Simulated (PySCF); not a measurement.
# Li2 (lithium dimer) at BHLYP/aug-cc-pVTZ

What is the vertical ionisation energy of Li2 (lithium dimer) at BHLYP/aug-cc-pVTZ? Input form: a Python script.

The calculation is run with PySCF 2.14.0.

3 further runs of the same task are left out: 3 set aside as unsound or not needed.

**What is known from experiment.**

Li₂ (dilithium), free molecule: measured properties

In its X ¹Σg⁺ ground state, gas-phase Li₂ is held together by a single long, weak σ bond formed mainly from the two 2s electrons, and the values that follow, all from reference works, describe that bond and the response of its electrons.

The equilibrium bond length is given as 2.673 Å [10], 2.672 Å [7] and 2.67 Å [9], from spectroscopy. The rotational constant Bₑ is 0.6726 cm⁻¹ [10] or 0.672 cm⁻¹ [9], and a further work gives B as 0.67 cm⁻¹ [11]. Taken with the bond length, these constants correspond to ⁷Li₂; for ⁶Li₂ the same bond length would give a Bₑ about 17% larger.

The harmonic stretching wavenumber is 351.4 cm⁻¹ [9] or, rounded, 351 cm⁻¹ [8]. The 351.3 cm⁻¹ given for the Li–Li stretch [7] is also the harmonic constant, not the observed fundamental, and matches these. The harmonic constant is the one to set beside a calculated harmonic frequency, with the mass of ⁷Li used for both atoms.

The weakness of the bond shows in its dissociation energy. Spectroscopic data give D₀, counted from the ground vibrational level, as 8342 cm⁻¹ [5], or about 100 kJ/mol. Another compiled value is 101.0 ± 1.2 kJ/mol [6], and a third, 105 kJ/mol [4], is somewhat above the usual D₀. For comparison with calculation, D₀ is the best defined of the three, but it already includes the zero-point energy: the depth of the potential well, Dₑ, is larger by about 2 kJ/mol.

Removing one electron from the dimer takes 5.1127 ± 0.0003 eV [2], in agreement with a compiled 5.11 eV [1]. A lower figure of 4.96 eV [3] is an old value, about 0.15 eV below the other two, and is not a sound reference.

The diffuse bonding electrons also make the molecule highly polarizable. The average static dipole polarizability is 34 × 10⁻²⁴ cm³ [12], an older value, to be compared with one third of the trace of the calculated tensor.

Sources

[1] a printed reference work, on ionic radii, ionisation potentials and electron affinities
[2] a printed reference work, on gas-phase ionization energies and ion heats of formation
[3] a printed reference work, on Hartree-Fock wave functions of diatomic molecules
[4] a printed reference work, on bond dissociation and ionization energies of small molecules
[5] a printed reference work, on spectroscopic constants of ground-state diatomic molecules
[6] a printed reference work, on dissociation energies of small intermetallic molecules
[7] a printed reference work, on molecular spectroscopy data for small molecules
[8] a printed reference work, on vibrational spectra of diatomic molecules
[9] a printed reference work, on molecular orbitals and spectroscopic parameters of dimers
[10] a printed reference work, on spectroscopic constants of diatomic molecules
[11] a printed reference work, on rotational energy levels and spectroscopy of linear molecules
[12] a printed reference work, on average electric dipole polarizabilities of molecules

The runs below aren't set against these values.

### Step 1. The molecule

The species is Li2 (2 atoms), meant as a singlet with charge 0. As SMILES, `[Li][Li]`. The bond length is the measured one.

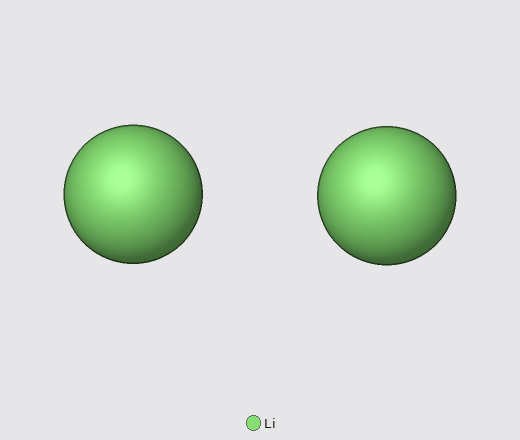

The structure, seen from a chosen angle (lithium green).

### Step 2. The energy at BHLYP/aug-cc-pVTZ

Contents of calc.py:

```python
from pyscf import gto, dft

mol = gto.M(
    atom='''
Li   0.000000   0.000000   0.000000
Li   0.000000   0.000000   2.672900
''',
    spin=0,
    basis='aug-cc-pvtz',
    charge=0,
    max_memory=1860,
    verbose=3,
)

calc0 = dft.RKS(mol)
calc0.xc = 'bhandhlyp'
calc0.grids.level = 5
calc0.conv_tol = 1e-10
calc0.kernel()
if not calc0.converged:
    calc0 = calc0.newton().run(calc0.mo_coeff, calc0.mo_occ)

e_final = calc0.e_tot
print('E = %.10f Eh' % e_final)
```

The run is started by

```
$ OMP_NUM_THREADS=1 python calc.py
```

Standard output:

```text
converged SCF energy = -14.9994171702254
E = -14.9994171702 Eh
```

Wall time 4.2 s (1 thread of Arm Neoverse V1, shared host); peak memory 0.42 GiB.

### Step 3. The doublet cation, same level

Contents of geometry.xyz:

```xyz
2

Li     0.000000     0.000000     0.000000
Li     0.000000     0.000000     2.672900
```

Contents of run.py:

```python
from pyscf import gto, dft

mol = gto.M(
    atom='geometry.xyz',
    basis='aug-cc-pvtz',
    max_memory=1860,
    spin=1,
    verbose=4,
    charge=1,
)

mf = dft.UKS(mol)
mf.xc = 'bhandhlyp'
mf.conv_tol = 1e-10
mf.grids.level = 5
mf.kernel()
if not mf.converged:
    mf = mf.newton().run(mf.mo_coeff, mf.mo_occ)

energy = mf.e_tot
print('Final energy', energy)
```

The run is started by

```
$ OMP_NUM_THREADS=1 python run.py
```

Standard output:

```text
PySCF version 2.14.0

[INPUT] num. atoms = 2
[INPUT] num. electrons = 5
[INPUT] charge = 1
[INPUT] spin (= nelec alpha-beta = 2S) = 1
[INPUT] symmetry False subgroup None
[INPUT] Mole.unit = angstrom
[INPUT] Symbol           X                Y                Z      unit          X                Y                Z       unit  Magmom
[INPUT]  1 Li     0.000000000000   0.000000000000   0.000000000000 AA    0.000000000000   0.000000000000   0.000000000000 Bohr   0.0
[INPUT]  2 Li     0.000000000000   0.000000000000   2.672900000000 AA    0.000000000000   0.000000000000   5.051048958350 Bohr   0.0

nuclear repulsion = 1.78180811039695
number of shells = 26
number of NR pGTOs = 118
number of NR cGTOs = 92
basis = aug-cc-pvtz
ecp = {}

******** <class 'pyscf.dft.uks.UKS'> ********
method = UKS
initial guess = minao
damping factor = 0
level_shift factor = 0
DIIS = <class 'pyscf.scf.diis.CDIIS'>
diis_start_cycle = 1
diis_space = 8
diis_damp = 0
SCF conv_tol = 1e-10
SCF conv_tol_grad = None
SCF max_cycles = 50
direct_scf = True
direct_scf_tol = 1e-13
number electrons alpha = 3  beta = 2
XC library pyscf.dft.libxc version 7.0.0
    S. Lehtola, C. Steigemann, M. J.T. Oliveira, and M. A.L. Marques.,  SoftwareX 7, 1–5 (2018)
XC functionals = bhandhlyp
    Defined through Gaussian implementation.
radial grids:
    Treutler-Ahlrichs [JCP 102, 346 (1995); DOI:10.1063/1.469408] (M4) radial grids

becke partition: Becke, JCP 88, 2547 (1988); DOI:10.1063/1.454033
pruning grids: <function nwchem_prune>
grids dens level: 5
symmetrized grids: False
atomic radii adjust function: <function treutler_atomic_radii_adjust>
small_rho_cutoff = 0
Set gradient conv threshold to 1e-05
tot grids = 83152
init E= -14.9564509959839
[... the frontier-level lines of each cycle are left out ...]


cycle= 1 E= -14.7913835546645  delta_E= 0.165  |g|= 0.0552  |ddm|= 0.816
cycle= 2 E= -14.807124683332  delta_E= -0.0157  |g|= 0.0216  |ddm|= 0.217
cycle= 3 E= -14.809145093002  delta_E= -0.00202  |g|= 0.00483  |ddm|= 0.0924
cycle= 4 E= -14.8092570046934  delta_E= -0.000112  |g|= 0.000919  |ddm|= 0.0239
cycle= 5 E= -14.8092605753082  delta_E= -3.57e-06  |g|= 0.000119  |ddm|= 0.00547
cycle= 6 E= -14.8092606323708  delta_E= -5.71e-08  |g|= 1.18e-05  |ddm|= 0.000763
cycle= 7 E= -14.8092606326917  delta_E= -3.21e-10  |g|= 1.01e-06  |ddm|= 5.1e-05
cycle= 8 E= -14.8092606326942  delta_E= -2.51e-12  |g|= 6.73e-08  |ddm|= 4.04e-06
Extra cycle  E= -14.8092606326942  delta_E= -3.55e-15  |g|= 1.53e-08  |ddm|= 2.41e-07
converged SCF energy = -14.8092606326942  <S^2> = 0.75002445  2S+1 = 2.0000244
Final energy -14.809260632694198
```

Wall time 8.4 s (1 thread of Arm Neoverse V1, shared host); peak memory 0.43 GiB.

### Step 4. Outcome

Level: BHLYP/aug-cc-pVTZ.

| quantity | value |
| --- | --- |
| singlet Li2: total energy | -14.99942 Eh |
| singlet Li2: dipole moment | 0.00 D |
| singlet Li2: HOMO energy | -4.22 eV |
| singlet Li2: LUMO energy | -0.82 eV |
| singlet Li2: HOMO–LUMO gap | 3.40 eV |
| doublet cation: total energy | -14.80926 Eh |
| doublet cation: HOMO energy (highest over α and β) | -10.38 eV |
| doublet cation: LUMO energy (lowest over α and β) | -6.06 eV |
| doublet cation: ⟨S²⟩ | 0.750 |
| vertical ionisation energy (to the doublet cation) | 5.174 eV |

What this shows: The vertical ionisation energy comes to 5.17 eV (119 kcal/mol). The negative HOMO energy of the first species, 4.22 eV, lies 0.95 eV below that difference.
